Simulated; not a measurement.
# Zr, Zr36N defect cell: relaxing cell and atoms, single point and relaxing the atoms

Aim: for Zr, Zr36N defect cell, 6 runs in a chain (relaxing cell and atoms, single point and relaxing the atoms).

Method: DFT LDA, scalar-relativistic, plane waves, PAW.

**The experiment to reproduce.**

From a printed reference work, data compilation, for a bulk crystal of Zr at 298.15 K: lattice constant a 3.232 Å; lattice constant c 5.147 Å.

The runs below are set against these values where they give the same quantity.

## 1. The starting structure

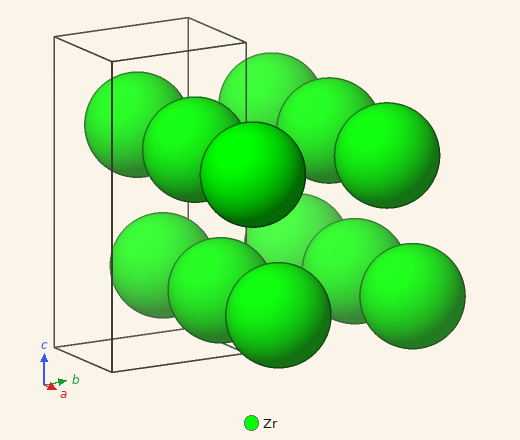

The starting structure, seen slightly off an axis (zirconium green). 3×2×1 cells are drawn.

As a file:

```cif
data_structure
_symmetry_space_group_name_H-M 'P 1'
_symmetry_Int_Tables_number 1
_cell_length_a 3.2320
_cell_length_b 3.2320
_cell_length_c 5.1470
_cell_angle_alpha 90.000
_cell_angle_beta 90.000
_cell_angle_gamma 120.000
_cell_volume 46.56
loop_
_atom_site_label
_atom_site_type_symbol
_atom_site_fract_x
_atom_site_fract_y
_atom_site_fract_z
_atom_site_occupancy
Zr1 Zr 0.33333 0.66667 0.25000 1
Zr2 Zr 0.66667 0.33333 0.75000 1
```

The structure rests on an entry of the Crystallography Open Database; cell or positions may have been set otherwise for this series.

## 2. Relaxing cell and atoms: Zr, no spin

input.yaml reads:

```yaml
crystal:
  lattice:
    - [3.232, 0.0, 0.0]
    - [-1.616, 2.798994105, 0.0]
    - [0.0, 0.0, 5.147]
  atoms:
    - { symbol: Zr, position: [0.3333333333, 0.6666666667, 0.25] }
    - { symbol: Zr, position: [0.6666666667, 0.3333333333, 0.75] }
scf:
  occupations: { method: methfessel_paxton, width: 0.1 }
output:
  forces: true
  stress: true
  eigenvalues: true
hamiltonian:
  xc: lda
kpoints:
  mp_grid: { grid: [16, 16, 10] }
relax:
  f_tol: 0.005
  adjacent_minimum: "off"
  cell: { stress_tol: 0.02 }
```

Started as:

```
$ dft run input.yaml --threads 8 --pin off --max-ram 24576MiB --backend cpu --events-out ev --progress --plain --runs-dir out
```

The log of the run:

```text
Warning: RAYON_NUM_THREADS=8 ignored (pool sized by the plan → 8); use --threads N
Engine: dft, x86_64-unknown-linux-gnu
Pseudopotentials: kind: paw
Pseudopotential: Zr, paw, valence charge 12, recommended cutoff 420 eV (normal), Zr.paw
Functional definition: SPW92
  exchange = slater_x
  correlation = pw_c
Crystal: 2 atoms, lattice volume = 46.562 Å³
Basis set: ecut = 420 eV, 929 PW (Γ)
Bands: 16, of which v1, the nominal top of the filled ones, is band 12 counted from 1 (11 counted from 0)
Symmetry: 24 space group operations
Space group: P63/mmc (ITA 194), of the structure as read, at distance tolerance 3.6e-5 Å
k-points: 180 of 2560
Non-local potential: Zr, projectors of the file, l = 0: 3, l = 1: 2, l = 2: 2, l = 3: 2
PAW form: soft (Blöchl's): semilocal exchange-correlation on the pseudo side does not see the compensation charge
PAW frozen core: Zr, regenerated for the run's functional, and the local potential with it (the file was generated under x = pbe(κ = 0.804, μ = 0.2195149727645171), c = pbe(β = 0.06672455060314922))
PAW one-centre angular grid: Zr, 590 points (default); XC on 64 Gauss nodes
Initial density: superposition of atomic densities (neutral atoms: chi_scale 0, normalization atom), corrected by the library's trained network
Initial wavefunctions: pseudopotential atomic-orbital guess
Functional: x = slater, c = lda
SCF iter   1: F=—  HF=-8154.868752 eV  |F-HF|=—  |Δ(HF+E_count)|=         —  Δρ=5.63e-3  dr2=4.65e-3  ethr=1.77e-3  ⟨swp⟩=4.8  Hψ=12239  notcnv=0
preconditioner: auto → Kerker (q_TF=auto, 2.443 Å⁻¹)  [metal: Δε(μ)=0.008 eV  Ē_g=3.120 eV  σ=0.100 eV  W_gap=0.07  n_scr=10 (ndim 8)  ℏωp=15.4 eV  f_vac=0.000  D(μ)=1.78/eV (n_scr^D=22)]
SCF iter   2: F=—  HF=-8154.867481 eV  |F-HF|=—  |Δ(HF+E_count)|=   1.27e-3  S|Δr|=    0.00e0  Δρ=3.16e-3  dr2=1.55e-3  ethr=1.94e-5  ⟨swp⟩=1.9  Hψ=6034  notcnv=0
SCF iter   3: F=—  HF=-8154.867444 eV  |F-HF|=—  |Δ(HF+E_count)|=   3.65e-5  S|Δr|=    0.00e0  Δρ=3.69e-4  dr2=3.24e-5  ethr=6.48e-6  ⟨swp⟩=2.3  Hψ=4920  notcnv=0
SCF iter   4: F=—  HF=-8154.867436 eV  |F-HF|=—  |Δ(HF+E_count)|=   7.87e-6  S|Δr|=    0.00e0  Δρ=9.24e-5  dr2=3.69e-6  ethr=1.35e-7  ⟨swp⟩=2.5  Hψ=5101  notcnv=0
SCF iter   5: F=—  HF=-8154.867436 eV  |F-HF|=—  |Δ(HF+E_count)|=   2.77e-7  S|Δr|=    0.00e0  Δρ=3.00e-5  dr2=3.78e-7  ethr=1.54e-8  ⟨swp⟩=1.6  Hψ=3081  notcnv=0
SCF iter   6: F=-8154.867436 eV  HF=-8154.867436 eV  |F-HF|=9.05e-9  |Δ(HF+E_count)|=   1.16e-7  S|Δr|=    0.00e0  Δρ=7.64e-6  dr2=1.48e-8  ethr=4.17e-10  ⟨swp⟩=4.1  Hψ=10213  notcnv=0
SCF 1 converged in 6 iterations: F = -8154.867436 eV  dr2 = 1.48e-8
relax step   1: F+E_penalty+E_count = -8154.86743582 eV  Δ(F+E_penalty+E_count) = +0.000e0 eV  max|allowed force component| = 2.313e-18 eV/Å  Δτ_max = 0.0000 Å  P = -6.113 GPa  Ω = 46.562 Å³  (6 SCF iters, dr2 threshold 1.00e-7 eV, accepted)
Crystal: 2 atoms, lattice volume = 40.389 Å³
Basis set: ecut = 420 eV, 785 PW (Γ)
Initial density: handed on by an earlier stage of this run
Initial wavefunctions: those handed on with the density
iter 1 solved again at ethr=4.39e-6 eV; its pass at ethr=3.10e-3 eV (dr2=1.05e-3 eV) is discarded
SCF iter   1: F=—  HF=-8154.840871 eV  |F-HF|=—  |Δ(HF+E_count)|=         —  Δρ=2.24e-3  dr2=1.10e-3  ethr=4.39e-6  ⟨swp⟩=2.0  Hψ=21304  notcnv=0
preconditioner: auto → none  [metal: Δε(μ)=0.012 eV  Ē_g=3.519 eV  σ=0.100 eV  W_gap=0.10  n_scr=8 (ndim 8)  ℏωp=16.5 eV  f_vac=0.000  D(μ)=1.93/eV (n_scr^D=22)]
SCF iter   2: F=—  HF=-8154.841046 eV  |F-HF|=—  |Δ(HF+E_count)|=   1.75e-4  S|Δr|=    0.00e0  Δρ=8.15e-4  dr2=9.61e-5  ethr=4.39e-6  ⟨swp⟩=2.0  Hψ=4908  notcnv=0
SCF iter   3: F=—  HF=-8154.841229 eV  |F-HF|=—  |Δ(HF+E_count)|=   1.84e-4  S|Δr|=    0.00e0  Δρ=1.75e-4  dr2=4.13e-6  ethr=4.01e-7  ⟨swp⟩=2.2  Hψ=4960  notcnv=0
SCF iter   4: F=-8154.841242 eV  HF=-8154.841242 eV  |F-HF|=3.46e-11  |Δ(HF+E_count)|=   1.22e-5  S|Δr|=    0.00e0  Δρ=1.04e-5  dr2=1.25e-8  ethr=8.33e-10  ⟨swp⟩=3.3  Hψ=12087  notcnv=0
SCF 2 converged in 4 iterations: F = -8154.841242 eV  dr2 = 1.25e-8
relax step   2: F+E_penalty+E_count = -8154.84124163 eV  Δ(F+E_penalty+E_count) = +2.619e-2 eV  max|allowed force component| = 2.533e-16 eV/Å  Δτ_max = 0.0000 Å  P = +9.028 GPa  Ω = 40.389 Å³  energy of the carried Pulay correction = +6.629e-4 eV  (4 SCF iters, dr2 threshold 2.00e-7 eV, rejected (line search))
Crystal: 2 atoms, lattice volume = 43.819 Å³
Basis set: ecut = 420 eV, 845 PW (Γ)
iter 1 solved again at ethr=1.77e-6 eV; its pass at ethr=3.10e-3 eV (dr2=4.25e-4 eV) is discarded
SCF iter   1: F=—  HF=-8154.926914 eV  |F-HF|=—  |Δ(HF+E_count)|=         —  Δρ=1.41e-3  dr2=5.36e-4  ethr=1.77e-6  ⟨swp⟩=2.1  Hψ=20911  notcnv=0
preconditioner: auto → none  [metal: Δε(μ)=0.011 eV  Ē_g=3.279 eV  σ=0.100 eV  W_gap=0.10  n_scr=8 (ndim 8)  ℏωp=15.9 eV  f_vac=0.000  D(μ)=1.96/eV (n_scr^D=22)]
SCF iter   2: F=—  HF=-8154.926928 eV  |F-HF|=—  |Δ(HF+E_count)|=   1.42e-5  S|Δr|=    0.00e0  Δρ=4.73e-4  dr2=3.76e-5  ethr=1.77e-6  ⟨swp⟩=2.0  Hψ=4948  notcnv=0
SCF iter   3: F=—  HF=-8154.926996 eV  |F-HF|=—  |Δ(HF+E_count)|=   6.80e-5  S|Δr|=    0.00e0  Δρ=1.16e-4  dr2=2.13e-6  ethr=1.56e-7  ⟨swp⟩=2.0  Hψ=4946  notcnv=0
SCF iter   4: F=—  HF=-8154.927002 eV  |F-HF|=—  |Δ(HF+E_count)|=   5.82e-6  S|Δr|=    0.00e0  Δρ=6.28e-6  dr2=6.25e-9  ethr=8.86e-9  ⟨swp⟩=2.7  Hψ=4269  notcnv=0
SCF iter   5: F=—  HF=-8154.927002 eV  |F-HF|=—  |Δ(HF+E_count)|=  4.81e-10  S|Δr|=    0.00e0  Δρ=1.27e-6  dr2=2.68e-10  ethr=2.60e-11  ⟨swp⟩=2.5  Hψ=5259  notcnv=0
SCF iter   6: F=—  HF=-8154.927002 eV  |F-HF|=—  |Δ(HF+E_count)|=  8.09e-11  S|Δr|=    0.00e0  Δρ=1.75e-7  dr2=3.83e-12  ethr=1.12e-12  ⟨swp⟩=2.8  Hψ=5091  notcnv=0
SCF iter   7: F=-8154.927002 eV  HF=-8154.927002 eV  |F-HF|=1.82e-12  |Δ(HF+E_count)|=  3.64e-12  S|Δr|=    0.00e0  Δρ=2.30e-8  dr2=6.13e-14  ethr=1.00e-12  ⟨swp⟩=4.0  Hψ=10182  notcnv=0
SCF 3 converged in 7 iterations: F = -8154.927002 eV  dr2 = 6.13e-14
relax step   3: F+E_penalty+E_count = -8154.92700193 eV  Δ(F+E_penalty+E_count) = -5.957e-2 eV  max|allowed force component| = 2.544e-17 eV/Å  Δτ_max = 0.0000 Å  P = -0.501 GPa  Ω = 43.819 Å³  energy of the carried Pulay correction = +2.824e-4 eV  (7 SCF iters, accepted)
Crystal: 2 atoms, lattice volume = 43.580 Å³
iter 1 solved again at ethr=1.41e-8 eV; its pass at ethr=3.10e-3 eV (dr2=3.39e-6 eV) is discarded
SCF iter   1: F=—  HF=-8154.927446 eV  |F-HF|=—  |Δ(HF+E_count)|=         —  Δρ=1.25e-4  dr2=3.84e-6  ethr=1.41e-8  ⟨swp⟩=3.1  Hψ=19464  notcnv=0
preconditioner: auto → none  [metal: Δε(μ)=0.012 eV  Ē_g=3.298 eV  σ=0.100 eV  W_gap=0.10  n_scr=8 (ndim 8)  ℏωp=15.9 eV  f_vac=0.000  D(μ)=1.99/eV (n_scr^D=22)]
SCF iter   2: F=—  HF=-8154.927446 eV  |F-HF|=—  |Δ(HF+E_count)|=   2.90e-7  S|Δr|=    0.00e0  Δρ=5.15e-5  dr2=4.78e-7  ethr=1.41e-8  ⟨swp⟩=2.6  Hψ=4982  notcnv=0
SCF iter   3: F=-8154.927446 eV  HF=-8154.927446 eV  |F-HF|=1.23e-8  |Δ(HF+E_count)|=   1.92e-7  S|Δr|=    0.00e0  Δρ=7.89e-6  dr2=8.62e-9  ethr=8.33e-10  ⟨swp⟩=4.7  Hψ=11552  notcnv=0
SCF 4 converged in 3 iterations: F = -8154.927446 eV  dr2 = 8.62e-9
relax step   4: F+E_penalty+E_count = -8154.92744581 eV  Δ(F+E_penalty+E_count) = -4.439e-4 eV  max|allowed force component| = 1.850e-17 eV/Å  Δτ_max = 0.0000 Å  P = +0.047 GPa  Ω = 43.580 Å³  energy of the carried Pulay correction = +3.076e-4 eV  (3 SCF iters, dr2 threshold 2.00e-7 eV, accepted)
Crystal: 2 atoms, lattice volume = 43.590 Å³
iter 1 solved again at ethr=1.17e-9 eV; its pass at ethr=3.10e-3 eV (dr2=2.81e-7 eV) is discarded
SCF iter   1: F=—  HF=-8154.927460 eV  |F-HF|=—  |Δ(HF+E_count)|=         —  Δρ=3.64e-5  dr2=4.11e-7  ethr=1.17e-9  ⟨swp⟩=3.0  Hψ=18961  notcnv=0
preconditioner: auto → none  [metal: Δε(μ)=0.012 eV  Ē_g=3.297 eV  σ=0.100 eV  W_gap=0.10  n_scr=8 (ndim 8)  ℏωp=15.9 eV  f_vac=0.000  D(μ)=2.00/eV (n_scr^D=22)]
SCF iter   2: F=—  HF=-8154.927460 eV  |F-HF|=—  |Δ(HF+E_count)|=   1.09e-7  S|Δr|=    0.00e0  Δρ=1.58e-5  dr2=4.80e-8  ethr=1.17e-9  ⟨swp⟩=2.3  Hψ=3611  notcnv=0
SCF iter   3: F=-8154.927460 eV  HF=-8154.927460 eV  |F-HF|=1.28e-10  |Δ(HF+E_count)|=   8.83e-9  S|Δr|=    0.00e0  Δρ=2.52e-6  dr2=8.42e-10  ethr=1.90e-10  ⟨swp⟩=3.4  Hψ=8099  notcnv=0
SCF 5 converged in 3 iterations: F = -8154.927460 eV  dr2 = 8.42e-10
relax step   5: F+E_penalty+E_count = -8154.92745954 eV  Δ(F+E_penalty+E_count) = -1.373e-5 eV  max|allowed force component| = 1.388e-16 eV/Å  Δτ_max = 0.0000 Å  P = +0.016 GPa  Ω = 43.590 Å³  energy of the carried Pulay correction = +3.064e-4 eV  (3 SCF iters, dr2 threshold 4.55e-8 eV, accepted)
Crystal: 2 atoms, lattice volume = 43.594 Å³
iter 1 solved again at ethr=9.36e-10 eV; its pass at ethr=3.10e-3 eV (dr2=2.25e-7 eV) is discarded
SCF iter   1: F=—  HF=-8154.927463 eV  |F-HF|=—  |Δ(HF+E_count)|=         —  Δρ=3.19e-5  dr2=3.31e-7  ethr=9.36e-10  ⟨swp⟩=3.0  Hψ=19011  notcnv=0
SCF iter   2: F=—  HF=-8154.927463 eV  |F-HF|=—  |Δ(HF+E_count)|=   9.26e-8  S|Δr|=    0.00e0  Δρ=1.37e-5  dr2=3.73e-8  ethr=9.36e-10  ⟨swp⟩=2.3  Hψ=3607  notcnv=0
SCF iter   3: F=-8154.927463 eV  HF=-8154.927463 eV  |F-HF|=5.73e-11  |Δ(HF+E_count)|=   8.13e-9  S|Δr|=    0.00e0  Δρ=2.23e-6  dr2=6.68e-10  ethr=3.51e-11  ⟨swp⟩=4.0  Hψ=10067  notcnv=0
SCF 6 converged in 3 iterations: F = -8154.927463 eV  dr2 = 6.68e-10
relax step   6: F+E_penalty+E_count = -8154.92746316 eV  Δ(F+E_penalty+E_count) = -3.623e-6 eV  max|allowed force component| = 3.469e-17 eV/Å  Δτ_max = 0.0000 Å  P = +0.000 GPa  Ω = 43.594 Å³  energy of the carried Pulay correction = +3.059e-4 eV  (3 SCF iters, dr2 threshold 8.43e-9 eV, accepted)
Initial wavefunctions: pseudopotential atomic-orbital guess (no wavefunctions were taken with the density)
iter 1 solved again at ethr=6.93e-8 eV; its pass at ethr=3.10e-3 eV (dr2=1.66e-5 eV) is discarded
SCF iter   1: F=—  HF=-8154.927217 eV  |F-HF|=—  |Δ(HF+E_count)|=         —  Δρ=4.11e-5  dr2=7.91e-8  ethr=6.93e-8  ⟨swp⟩=3.6  Hψ=21393  notcnv=0
SCF iter   2: F=—  HF=-8154.927217 eV  |F-HF|=—  |Δ(HF+E_count)|=   4.23e-7  S|Δr|=    0.00e0  Δρ=2.06e-5  dr2=1.92e-8  ethr=3.29e-10  ⟨swp⟩=1.4  Hψ=3155  notcnv=0
SCF iter   3: F=—  HF=-8154.927217 eV  |F-HF|=—  |Δ(HF+E_count)|=   2.83e-8  S|Δr|=    0.00e0  Δρ=4.18e-7  dr2=4.69e-11  ethr=8.01e-11  ⟨swp⟩=1.0  Hψ=2880  notcnv=0
SCF iter   4: F=-8154.927217 eV  HF=-8154.927217 eV  |F-HF|=4.55e-12  |Δ(HF+E_count)|=  3.64e-11  S|Δr|=    0.00e0  Δρ=8.94e-8  dr2=7.26e-13  ethr=1.00e-12  ⟨swp⟩=5.6  Hψ=11863  notcnv=0
SCF 7 converged in 4 iterations: F = -8154.927217 eV  dr2 = 7.26e-13
relax step   7: F+E_penalty+E_count = -8154.92721744 eV  Δ(F+E_penalty+E_count) = +2.457e-4 eV  max|allowed force component| = 3.469e-17 eV/Å  Δτ_max = 0.0000 Å  P = -0.006 GPa  Ω = 43.594 Å³  stress off target by 6.99e-3 GPa  SCF on the basis re-selected at this cell (its energy is not comparable with the rows above)  (4 SCF iters)
basis re-selected at this cell: Δ(F+E_penalty+E_count) = +2.457e-4 eV, ΔP = -0.006 GPa vs the last step (what re-selecting the basis moved, of the pressure what is left beyond the Pulay correction that the steps carried, after the strain that the cell walked since its last selection, with what the two solves' SCF thresholds leave and, on support functions, any second-order correction that the steps lacked; it is no measure of the basis error at this ecutwfc). This SCF's stress stands 6.99e-3 GPa from its target on what of the cell is left free (relax.cell.stress_tol is 2.00e-2 GPa) and its largest allowed force component is 3.47e-17 eV/Å (relax.f_tol is 5.00e-3 eV/Å): within both
SCF converged after 4 iterations
Stability not checked: this state was not tested for a lower state beside it, because cold or Methfessel-Paxton smearing, or corrected tetrahedra, fill the levels in a way that the test cannot read (fill_not_monotonic; see scf.lower_state_search)
Free energy (F): -8154.927217 eV
Harris-Foulkes:  -8154.927217 eV  (|F-HF|=4.55e-12)
Internal energy: -8154.927746 eV  (E = F + TS)
E sigma→0 (E₀):  -8154.927349 eV
Entropy (-TS):   0.000528 eV (0.264 meV/atom)
Fermi energy:    14.843134 eV
--- Per-component energies (eV) ---
  E_band       = -170.898492
  E_kinetic    = 669.556862
  E_local      = -1201.501226  (includes V_loc(G=0)·N_el)
  E_nonlocal   = 170.222608
  E_hartree    = 370.494908
  E_xc         = -321.611808
  E_vxc        = -382.096601  (∫ρ·V_xc dr)
  E_paw        = -5698.987795  (= ΣΔE_a)
  E_vpaw       = -168.070002  (= ΣTr[D̂ρ^β])
  E_aug_tail   = 0.000047  (compensation charges beyond the density's cutoff)
  E_ewald      = -2143.842144
  E_core_change = 0.740802  (= ΣΔE_core)
  E_smearing   = 0.000528  (= −TS)
  E_closure    = 0.000000  (closes the sum)
  Σ components = -8154.927217   (vs F -8154.927217, Δ=0.00e0)
--- Forces (eV/Å), atoms counted from 1 ---
  atom   1  Zr     0.00000000     0.00000000    -0.00000000
  atom   2  Zr     0.00000000    -0.00000000     0.00000000
  max |Σ_I F_I| component: 1.39e-17 eV/Å
--- Stress (GPa, compression-positive) ---
       -0.006990       0.000000      -0.000000
        0.000000      -0.006990      -0.000000
       -0.000000      -0.000000      -0.004735
  P = ⅓ Tr σ = -0.0062 GPa (-0.062 kbar)
--- Band table (eV; the first three rows and the last of 180) ---
  k-point 0: bands = ["-33.7513", "-33.5550", "-12.4415", "-11.3624", "-11.3624", "-11.2166", "-11.1990", "-11.1990", "9.0766", "11.6063", "15.6912", "15.6912", "15.7237", "16.2381", "16.4159", "16.4159"]
  k-point 1: bands = ["-33.7466", "-33.5600", "-12.4136", "-11.3585", "-11.3585", "-11.2491", "-11.2030", "-11.2030", "9.1661", "11.6087", "15.6460", "15.6460", "15.6568", "16.0607", "16.3502", "16.3502"]
  k-point 2: bands = ["-33.7329", "-33.5742", "-12.3324", "-11.3470", "-11.3470", "-11.3427", "-11.2148", "-11.2148", "9.4261", "11.5956", "15.4724", "15.5615", "15.5615", "15.6295", "16.1817", "16.1817"]
  k-point 179: bands = ["-33.5209", "-33.5209", "-12.1726", "-12.1726", "-11.8832", "-11.8832", "-11.4154", "-11.4154", "13.0868", "13.0868", "13.6580", "13.6580", "14.8811", "14.8811", "16.8997", "16.8997"]
--- Relaxed structure (6 steps of the walk, 5 accepted, 1 SCFs on fresh bases) ---
  F+E_penalty+E_count = -8154.92721744 eV   max|allowed force component| = 3.469e-17 eV/Å   (the final SCF, on the basis selected at the relaxed cell)
  cell:  # Å, volume = 43.5941 Å³
    - [3.1482117137722505, 9.227868511903202e-34, 5.767417819939501e-34]
    - [-1.5741058568861253, 2.726431320618513, -2.3842358753390833e-34]
    - [9.184684257238435e-34, 9.184684257238435e-35, 5.078896353219802]
  atoms:
    - { symbol: Zr, position: [0.3333333333333333, 0.6666666666666666, 0.24999999999999997] }
    - { symbol: Zr, position: [0.6666666666666667, 0.3333333333333333, 0.7499999999999999] }
```

Wall time 5.3 s (8 threads of Intel Xeon 6975P-C (Granite Rapids), shared host); peak memory 0.53 GiB.

The steps of the relaxation:

```
step  energy from step 1 (eV/cell)  largest force component (eV/Å)  pressure (GPa)  volume (Å³)
   1                        0.0000                          0.0000           -6.11        46.56
   2                        0.0262                          0.0000            9.03        40.39
   3                       -0.0596                          0.0000           -0.50        43.82
   4                       -0.0600                          0.0000            0.05        43.58
   5                       -0.0600                          0.0000            0.02        43.59
   6                       -0.0600                          0.0000            0.00        43.59
   7                       -0.0598                          0.0000           -0.01        43.59
```

Step 1 is the start. Step 7 repeats the geometry before it on a plane-wave basis chosen anew for that cell, so its energy need not be comparable with the rows above. Step 2 was tried and not accepted.

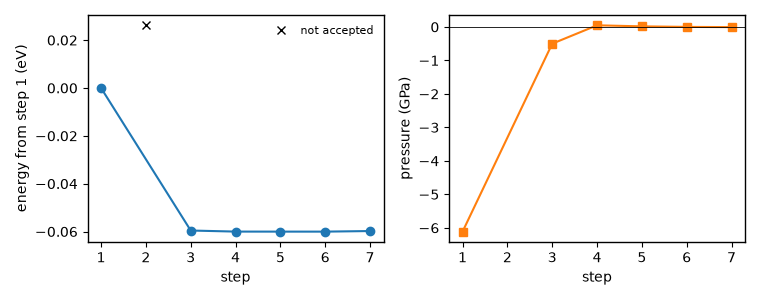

Energy and pressure along the relaxation.

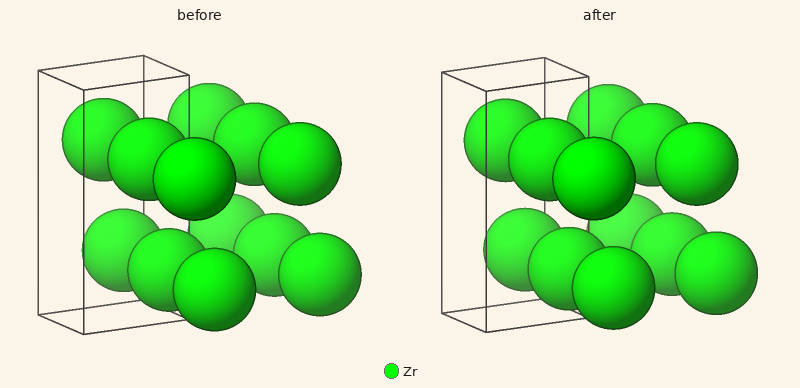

The structure before (left) and after (right) the relaxation, drawn at the same scale.

|  | before | after | change |
| --- | --- | --- | --- |
| a (Å) | 3.232 | 3.148 | -2.6 % |
| b (Å) | 3.232 | 3.148 | -2.6 % |
| c (Å) | 5.147 | 5.079 | -1.3 % |
| volume (Å³/atom) | 23.28 | 21.80 | -6.4 % |
| shortest distance (Å) | 3.179 | 3.123 | -1.8 % |
| space group (0.01 Å) | P6_3/mmc | P6_3/mmc | same |

The run keeps the 24 symmetry operations of the start, so it could not have lowered the symmetry.

(Part 1 of 4 ends here.)
